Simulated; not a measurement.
# FeAs2: structure and electronic properties, part 3 of 3

Aim: for FeAs2, find the equilibrium cell and see whether it has a gap, which orbitals make up the states near it and how charge is shared.

DFT r2SCAN, scalar-relativistic, plane waves, PAW. The steps go on from the part before.

## Step 4: Relaxation repeated from the new cell

The input, input.yaml:

```yaml
crystal:
  lattice:
    - [5.24948661, 0.0, 0.0]
    - [0.0, 5.9661682374, 0.0]
    - [0.0, 0.0, 2.873080721]
  atoms:
    - { symbol: Fe, position: [0.0, 0.0, 0.0] }
    - { symbol: Fe, position: [0.5, 0.5, 0.5] }
    - { symbol: As, position: [0.1786445442, 0.3630642972, 0.0] }
    - { symbol: As, position: [0.8213554558, 0.6369357028, 0.0] }
    - { symbol: As, position: [0.6786445442, 0.1369357028, 0.5] }
    - { symbol: As, position: [0.3213554558, 0.8630642972, 0.5] }
basis:
  ecutwfc: 500
kpoints:
  mp_grid: { grid: [8, 6, 12] }
hamiltonian:
  xc: r2scan
scf:
  occupations: { method: gaussian, width: 0.02 }
output:
  forces: true
  stress: true
  eigenvalues: true
relax:
  adjacent_minimum: "off"
  f_tol: 0.005
  max_steps: 80
  cell: { stress_tol: 0.05 }
```

The run is started by

```
$ dft run input.yaml --threads 2 --pin off --max-ram 5120MiB --backend cpu --events-out ev --progress --plain --runs-dir out
```

Standard output, shortened:

```text
Warning: RAYON_NUM_THREADS=2 ignored (pool sized by the plan → 2); use --threads N
[...]
Pseudopotentials: kind: paw
Pseudopotential: Fe, paw, valence charge 16, recommended cutoff 500 eV (meta_gga), Fe.paw
Pseudopotential: As, paw, valence charge 15, recommended cutoff 500 eV (meta_gga), As.paw
Functional definition: r2SCAN
[...]
Crystal: 6 atoms, lattice volume = 89.983 Å³
[...]
  cell:  # Å, volume = 89.9829 Å³
    - [5.24948661, 0.0, 0.0]
    - [0.0, 5.9661682374, 0.0]
    - [0.0, 0.0, 2.873080721]
  atoms:
    - { symbol: Fe, position: [0.0, 0.0, 0.0] }
    - { symbol: Fe, position: [0.5000000000000001, 0.5000000000000001, 0.5] }
    - { symbol: As, position: [0.17864454420000003, 0.36306429720000005, 0.0] }
    - { symbol: As, position: [0.8213554558000001, 0.6369357028000001, 0.0] }
    - { symbol: As, position: [0.6786445442000001, 0.13693570280000003, 0.5] }
    - { symbol: As, position: [0.3213554558000001, 0.8630642972000001, 0.5] }
```

Run time: 2.1 min. Hardware: 2 threads of Arm Neoverse V1, shared host; peak memory 0.99 GiB.

The steps of the relaxation:

```
step  E - E(step 1) (eV/cell)  largest force component (eV/Å)  pressure (GPa)  volume (Å³)
   1                   0.0000                          0.0021            0.00        89.98
   2                   0.0000                          0.0021            0.00        89.98
```

Step 1 is the start. Step 2 repeats the geometry before it on a plane-wave basis chosen anew for that cell, so its energy need not be comparable with the rows above.

|  | before | after | change |
| --- | --- | --- | --- |
| a (Å) | 5.249 | 5.249 | 0.0 % |
| b (Å) | 5.966 | 5.966 | 0.0 % |
| c (Å) | 2.873 | 2.873 | 0.0 % |
| volume (Å³/atom) | 15.00 | 15.00 | 0.0 % |
| shortest distance (Å) | 2.360 | 2.360 | 0.0 % |
| space group (0.01 Å) | Pnnm | Pnnm | same |

Forces and stress were held to the start's 8 operations: a distortion of lower symmetry was not tested.

## Step 5: Bands, states and charges

input.yaml: that of step 4 with these lines changed.

```diff
@@ -16,2 +16,9 @@
   mp_grid: { grid: [8, 6, 12] }
+  band_path:
+    path:
+      - [[0.0, 0.0, 0.0], [0.5, 0.0, 0.0], [0.5, 0.5, 0.0], [0.0, 0.5, 0.0], [0.0, 0.0, 0.0], [0.0, 0.0, 0.5], [0.5, 0.0, 0.5], [0.5, 0.5, 0.5], [0.0, 0.5, 0.5], [0.0, 0.0, 0.5]]
+      - [[0.5, 0.0, 0.0], [0.5, 0.0, 0.5]]
+      - [[0.0, 0.5, 0.0], [0.0, 0.5, 0.5]]
+      - [[0.5, 0.5, 0.0], [0.5, 0.5, 0.5]]
+    npoints: 14
 hamiltonian:
@@ -20,2 +27,3 @@
   occupations: { method: gaussian, width: 0.02 }
+  n_extra_bands: 15
 output:
@@ -24,6 +32,8 @@
   eigenvalues: true
-relax:
-  adjacent_minimum: "off"
-  f_tol: 0.005
-  max_steps: 80
-  cell: { stress_tol: 0.05 }
+  populations: true
+  dos: { projected: true, de: 0.02, nscf_kmesh: { grid: [12, 9, 18] } }
+  bader: true
+  write_density: true
+  write_potential: true
+  elf: true
+  volumetric_format: npy
```

The run is started by

```
$ dft run input.yaml --threads 2 --pin off --max-ram 5120MiB --backend cpu --events-out ev --progress --plain --runs-dir out
```

Standard output:

```text
Warning: RAYON_NUM_THREADS=2 ignored (pool sized by the plan → 2); use --threads N
scf.n_extra_bands = 15 over 46 filled bands (N_el = 92.0): the run solves 61 bands
[... 10 set-up lines as earlier in the session ...]
Crystal: 6 atoms, lattice volume = 89.983 Å³
Basis set: ecut = 500 eV, 2293 PW (Γ), exchange–correlation on 160×180×96 points (64 copies of the dense FFT grid, shifted against one another)
Bands: 61, of which v1, the nominal top of the filled ones, is band 46 counted from 1 (45 counted from 0)
[... 2 set-up lines as earlier in the session ...]
k-points: 140 of 576
[... 7 set-up lines as earlier in the session ...]
Initial density: superposition of atomic densities (neutral atoms: chi_scale 0, normalization atom), corrected by the library's trained network
[... 2 set-up lines as earlier in the session ...]
SCF iter   1: F=—  HF=-28430.696772 eV  |F-HF|=—  |Δ(HF+E_count)|=         —  Δρ=8.95e-3  dr2=2.59e-2  dr2_τ=1.28e-1  ethr=1.77e-3  ⟨swp⟩=6.0  Hψ=31279  notcnv=0  defer=32
preconditioner: auto → Resta (q_TF=auto, 2.738 Å⁻¹)  ε∞=5.8  [insulator: Δε(μ)=0.515 eV  Ē_g=10.715 eV  σ=0.020 eV  W_gap=1.00  n_scr=38 (ndim 8)  ℏωp=23.5 eV  f_vac=0.000  D(μ)=0.00/eV (n_scr^D=0)  ε∞_Penn≈5.8]
SCF iter   2: F=—  HF=-28430.916921 eV  |F-HF|=—  |Δ(HF+E_count)|=   2.20e-1  Δρ=1.26e-2  dr2=1.17e-1  dr2_τ=1.25e-3  ethr=2.81e-5  ⟨swp⟩=3.0  Hψ=18435  notcnv=0  defer=1016
SCF iter   3: F=—  HF=-28430.916089 eV  |F-HF|=—  |Δ(HF+E_count)|=   8.32e-4  Δρ=8.98e-3  dr2=5.71e-2  dr2_τ=7.75e-4  ethr=2.81e-5  ⟨swp⟩=3.0  Hψ=15852  notcnv=0  defer=1016
SCF iter   4: F=—  HF=-28430.913933 eV  |F-HF|=—  |Δ(HF+E_count)|=   2.16e-3  Δρ=2.80e-3  dr2=4.66e-3  dr2_τ=1.19e-4  ethr=2.81e-5  ⟨swp⟩=2.0  Hψ=9698  notcnv=0  defer=1016
SCF iter   5: F=—  HF=-28430.914430 eV  |F-HF|=—  |Δ(HF+E_count)|=   4.97e-4  Δρ=1.08e-3  dr2=9.37e-4  dr2_τ=1.10e-5  ethr=5.06e-6  ⟨swp⟩=2.1  Hψ=9112  notcnv=0  defer=1016
SCF iter   6: F=—  HF=-28430.914460 eV  |F-HF|=—  |Δ(HF+E_count)|=   2.99e-5  Δρ=1.17e-4  dr2=1.60e-5  dr2_τ=2.00e-7  ethr=1.02e-6  ⟨swp⟩=2.1  Hψ=9188  notcnv=0  defer=1016
SCF iter   7: F=—  HF=-28430.914468 eV  |F-HF|=—  |Δ(HF+E_count)|=   8.58e-6  Δρ=1.20e-4  dr2=1.33e-5  dr2_τ=1.42e-7  ethr=1.73e-8  ⟨swp⟩=2.0  Hψ=10015  notcnv=0  defer=1016
SCF iter   8: F=-28430.914467 eV  HF=-28430.914467 eV  |F-HF|=4.11e-8  |Δ(HF+E_count)|=   9.50e-7  Δρ=1.12e-5  dr2=4.96e-8  dr2_τ=3.22e-9  ethr=1.09e-10  ⟨swp⟩=12.4  Hψ=61140  notcnv=0
SCF 1 converged in 8 iterations: F = -28430.914467 eV  dr2 = 4.96e-8
NSCF: frozen V_eff on 172 k-points
NSCF: frozen V_eff on 350 k-points
SCF converged after 8 iterations
Free energy (F): -28430.914467 eV
Harris-Foulkes:  -28430.914467 eV  (|F-HF|=4.11e-8)
Internal energy: -28430.914467 eV  (E = F + TS)
E sigma→0 (E₀):  -28430.914467 eV
Fermi energy:    14.862420 eV
--- Per-component energies (eV) ---
  E_band       = -1262.725654
  E_kinetic    = 1129.964934
  E_local      = -10430.121037  (includes V_loc(G=0)·N_el)
  E_nonlocal   = -2244.235448
  E_hartree    = 5339.898379
  E_xc         = -529.414141
  E_vxc        = -683.090529  (∫ρ·V_xc dr)
  E_paw        = -10145.036383  (= ΣΔE_a)
  E_vpaw       = 242.600979  (= ΣTr[D̂ρ^β])
  E_aug_tail   = 0.000473  (compensation charges beyond the density's cutoff)
  E_vtau       = 42.374874  (kinetic-family band-sum trace: ∫τ·v_τ [+ j·A + Jᵃ·Aᵃ] dr)
  E_ewald      = -11545.562664
  E_core_change = -6.408581  (= ΣΔE_core)
  E_smearing   = -0.000000  (= −TS)
  E_closure    = -0.000000  (closes the sum)
  Σ components = -28430.914467   (vs F -28430.914467, Δ=0.00e0)
--- Forces (eV/Å), atoms counted from 1 ---
  atom   1  Fe    -0.00000000     0.00000000     0.00000000
  atom   2  Fe     0.00000000     0.00000000     0.00000000
  atom   3  As     0.00209646    -0.00163446     0.00000000
  atom   4  As    -0.00209646     0.00163446     0.00000000
  atom   5  As     0.00209646     0.00163446     0.00000000
  atom   6  As    -0.00209646    -0.00163446     0.00000000
  max |Σ_I F_I| component: 8.67e-19 eV/Å
--- Stress (GPa, compression-positive) ---
        0.001960       0.000000       0.000000
        0.000000      -0.000502       0.000000
        0.000000       0.000000      -0.005006
  P = ⅓ Tr σ = -0.0012 GPa (-0.012 kbar)
--- Band table (eV; the first three rows and the last of 140) ---
  k-point 0: bands = ["-74.9113", "-74.9112", "-39.8185", "-39.8185", "-39.7471", "-39.7468", "-39.3748", "-39.3744", "-21.5529", "-21.5494", "-21.4941", "-21.4891", "-21.4881", "-21.4869", "-21.4590", "-21.4547", "-21.4067", "-21.4029", "-21.4026", "-21.3974", "-21.3960", "-21.3942", "-21.3901", "-21.3886", "-21.3612", "-21.3536", "-21.3398", "-21.3322", "-0.3741", "2.3456", "3.3856", "3.9200", "8.1083", "9.2106", "10.4873", "11.0114", "11.4280", "11.9758", "13.1835", "13.4990", "13.5128", "13.5292", "14.0520", "14.3067", "14.3921", "14.5257", "16.6154", "17.3278", "19.2329", "19.7769", "19.8318", "20.0086", "21.5027", "21.5890", "21.9531", "23.8212", "24.6352", "26.3991", "26.6652", "27.2623", "27.3876"]
  k-point 1: bands = ["-74.9110", "-74.9109", "-39.8228", "-39.8227", "-39.7466", "-39.7463", "-39.3744", "-39.3740", "-21.5498", "-21.5464", "-21.4954", "-21.4884", "-21.4851", "-21.4842", "-21.4599", "-21.4557", "-21.4077", "-21.4042", "-21.4038", "-21.3989", "-21.3958", "-21.3930", "-21.3901", "-21.3876", "-21.3609", "-21.3536", "-21.3395", "-21.3322", "-0.2505", "2.4508", "3.4898", "4.0158", "8.2435", "9.3174", "10.5086", "11.1210", "11.4571", "12.0279", "13.0671", "13.4860", "13.4964", "13.5157", "14.0405", "14.2081", "14.3340", "14.5032", "16.3771", "16.7673", "18.7610", "19.1440", "19.9605", "20.1801", "20.7054", "20.8620", "21.6952", "24.4157", "25.0099", "27.0866", "27.1005", "27.1505", "27.5134"]
  k-point 2: bands = ["-74.9101", "-74.9100", "-39.8343", "-39.8343", "-39.7452", "-39.7450", "-39.3734", "-39.3730", "-21.5415", "-21.5385", "-21.4988", "-21.4926", "-21.4744", "-21.4736", "-21.4622", "-21.4587", "-21.4104", "-21.4075", "-21.4070", "-21.4030", "-21.3953", "-21.3900", "-21.3895", "-21.3846", "-21.3600", "-21.3534", "-21.3387", "-21.3322", "0.1171", "2.7556", "3.7971", "4.2967", "8.6410", "9.6285", "10.5487", "11.4209", "11.5264", "12.1717", "12.4175", "13.3782", "13.3791", "13.4569", "13.9713", "14.0000", "14.1735", "14.4222", "15.4113", "16.6747", "17.1492", "18.3268", "19.0041", "19.9918", "20.1102", "20.2798", "22.1893", "23.4395", "25.6456", "26.1589", "26.7352", "26.7932", "27.2256"]
  k-point 139: bands = ["-74.9064", "-74.9064", "-39.8816", "-39.8816", "-39.7396", "-39.7396", "-39.3688", "-39.3688", "-21.5129", "-21.5129", "-21.5069", "-21.5069", "-21.4732", "-21.4732", "-21.4326", "-21.4326", "-21.4219", "-21.4219", "-21.4173", "-21.4173", "-21.3915", "-21.3915", "-21.3692", "-21.3692", "-21.3540", "-21.3540", "-21.3351", "-21.3351", "3.6868", "3.6868", "5.7221", "5.7221", "8.5287", "8.5287", "8.9793", "8.9793", "11.8103", "11.8103", "12.2342", "12.2342", "13.2685", "13.2685", "13.7613", "13.7613", "14.6037", "14.6037", "15.5483", "15.5483", "17.4969", "17.4969", "18.5271", "18.5271", "18.9422", "18.9422", "21.7405", "21.7405", "22.3896", "22.3896", "23.2949", "23.2949", "23.4844"]
--- Löwdin populations: 6 sites ---
  site symbol       q [e]
     0     Fe     15.7002
     1     Fe     15.7002
     2     As     15.0292
     3     As     15.0292
     4     As     15.0292
     5     As     15.0292
  spilling = 0.005249 (of n_electrons = 92.000000)
--- Bader charges: 6 sites ---
  site symbol  charge [e]  shift [e]
     0     Fe      0.2996     0.0054
     1     Fe      0.2996     0.0054
     2     As     -0.1498     0.0027
     3     As     -0.1498     0.0027
     4     As     -0.1498     0.0027
     5     As     -0.1498     0.0027
  estimated error of the sums over rays = 4.1e-4 e
```

It took 3.6 min on 2 threads of Arm Neoverse V1, shared host; peak memory 1.6 GiB.

By site:

```csv
atom,Löwdin electrons,Bader charge (e),Bader volume (Å³)
Fe1,15.70,+0.30,10.7
Fe2,15.70,+0.30,10.7
As3,15.03,-0.15,17.1
As4,15.03,-0.15,17.1
As5,15.03,-0.15,17.1
As6,15.03,-0.15,17.1
```

The Löwdin counts miss 0.48 of the 92 electrons, which the atomic orbitals do not span, so they are no charges.

bands.tsv at the labelled points (eV, zero at the valence-band top; the bands nearest the gap):

```tsv
point	band 43	band 44	band 45	band 46	band 47	band 48	band 49	band 50
Γ	-0.55	-0.30	-0.21	-0.08	2.01	2.72	4.63	5.17
X	-0.63	-0.63	-0.31	-0.31	3.64	3.64	4.12	4.12
S	-0.99	-0.99	-0.25	-0.25	1.80	1.80	4.78	4.78
Y	-0.35	-0.35	-0.21	-0.21	2.87	2.87	3.32	3.32
Γ	-0.55	-0.30	-0.21	-0.08	2.01	2.72	4.63	5.17
Z	-1.05	-1.05	-0.36	-0.36	0.86	0.86	2.36	2.36
U	-0.91	-0.91	-0.44	-0.44	1.16	1.16	2.07	2.07
R	-0.84	-0.84	0.00	0.00	0.94	0.94	2.89	2.89
T	-0.98	-0.98	-0.42	-0.42	0.85	0.85	1.29	1.29
Z	-1.05	-1.05	-0.36	-0.36	0.86	0.86	2.36	2.36
X	-0.63	-0.63	-0.31	-0.31	3.64	3.64	4.12	4.12
U	-0.91	-0.91	-0.44	-0.44	1.16	1.16	2.07	2.07
Y	-0.35	-0.35	-0.21	-0.21	2.87	2.87	3.32	3.32
T	-0.98	-0.98	-0.42	-0.42	0.85	0.85	1.29	1.29
S	-0.99	-0.99	-0.25	-0.25	1.80	1.80	4.78	4.78
R	-0.84	-0.84	0.00	0.00	0.94	0.94	2.89	2.89
```

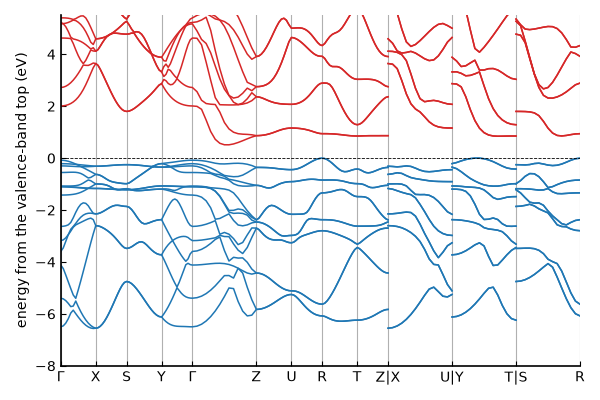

Bands along the path; filled bands blue, empty bands red. Deeper bands lie below the window drawn.

Counts of states by energy window (eV from the valence-band top), total and by projection:

```
from  to  total  Fe 3d  As 4p
  -8  -7   0.00   0.00   0.00
  -7  -6   0.59   0.06   0.47
  -6  -5   2.53   0.29   1.95
  -5  -4   2.56   0.50   1.75
  -4  -3   2.87   0.87   1.73
  -3  -2   5.35   2.27   2.77
  -2  -1   6.51   4.21   2.00
  -1   0   7.58   5.86   1.46
   0   1   1.29   1.02   0.23
   1   2   1.99   1.13   0.66
   2   3   3.95   1.68   1.73
   3   4   2.93   0.72   1.79
   4   5   3.12   0.43   2.28
   5   6   2.33   0.27   1.78
```

A further 64 or so states lie below the table's range.

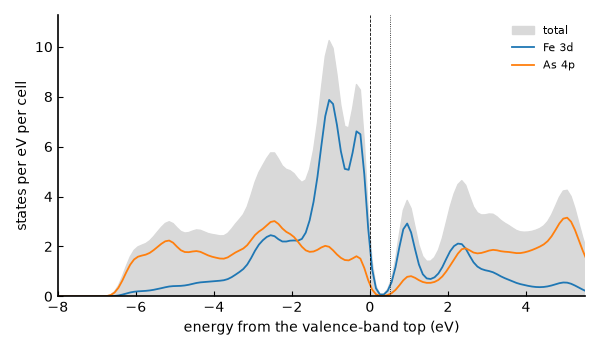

Total and projected density of states, smoothed over about 0.40 eV. The dotted line marks the lowest empty level found on the path.

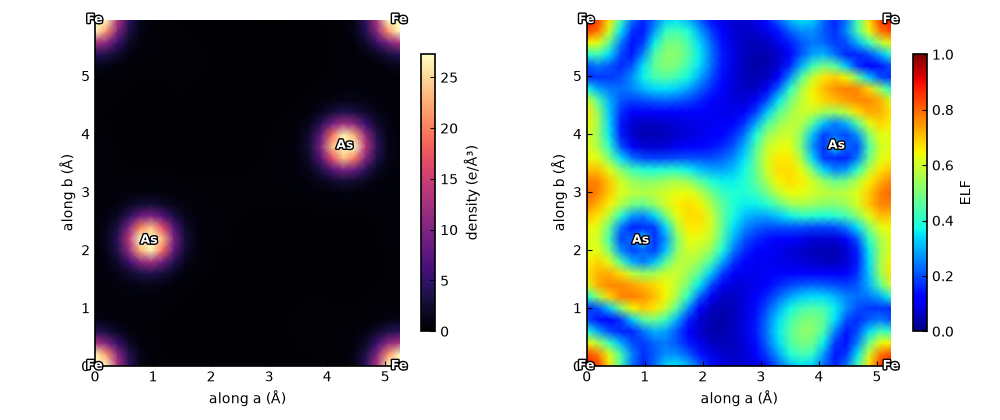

Density (left) and ELF (right) in a lattice plane of the grid's cell (edges 5.25 and 5.97 Å, at 0.000 of the third edge), which holds Fe and As. Only atoms in the plane are labelled; the density scale stops at 27.27 e/Å³. Both are smooth fields of the valence electrons: close to the nuclei they are not physical.

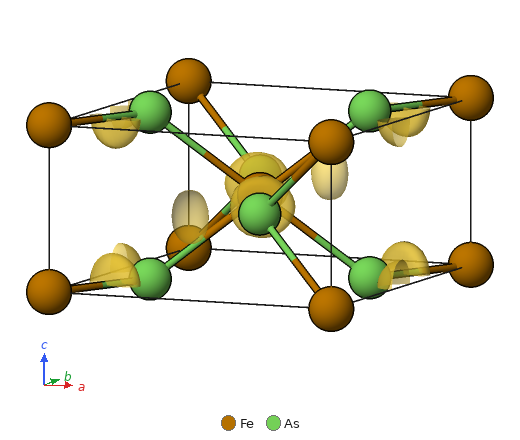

Surface of ELF = 0.71, drawn in one cell.

The highest ELF values outside the cores: 0.80 on the As–As line, 1.2 Å from As; 0.77 on the As–Fe line, 1.0 Å from As; 0.68 beside As, off the lines to its neighbours, 1.0 Å from As.

## Step 6: Results

The summary covers parts 1 to 3. Changes of volume or cell count from the first structure of part 1.

| quantity | value |
| --- | --- |
| relaxed cell | a = 5.249 Å, b = 5.966 Å, c = 2.873 Å, α = 90.00°, β = 90.00°, γ = 90.00° |
| space group (0.01 Å) | Pnnm (No. 58) |
| volume | 15.00 Å³/atom |
| formation energy (elements from runs with the same settings, not shown) | -0.13 eV/atom |
| gap | 0.51 eV, indirect on the path |
| Bader charges | Fe +0.30, As -0.15 e |

In words: Relaxation lowered the volume by 1.6 %. The start is a reported cell, which holds thermal expansion that this zero-temperature run lacks. The gap is 0.51 eV, with the valence top between Y and T and the conduction bottom between Γ and Z on the path. Of the projected weight, the top eV of the valence band is Fe 3d (79 %), and the lowest eV of the conduction band Fe 3d (72 %). Measured gap of FeAs2: 0.2 eV (from transport; “Huge Thermoelectric Power Factor: FeSb2 versus FeAs2 and RuSb2”, 2009, arxiv:0910.0784). This calculation gives 0.51 eV (+0.31 eV). It is a Kohn-Sham gap, without temperature or zero-point motion. Semilocal functionals usually fall short of measured gaps. Charge transfer is small (Bader charges of 0.3 e at most), and the ELF peak on the As–As line marks a shared pair. Other magnetic orders or occupations could lie lower; they were not searched in full.
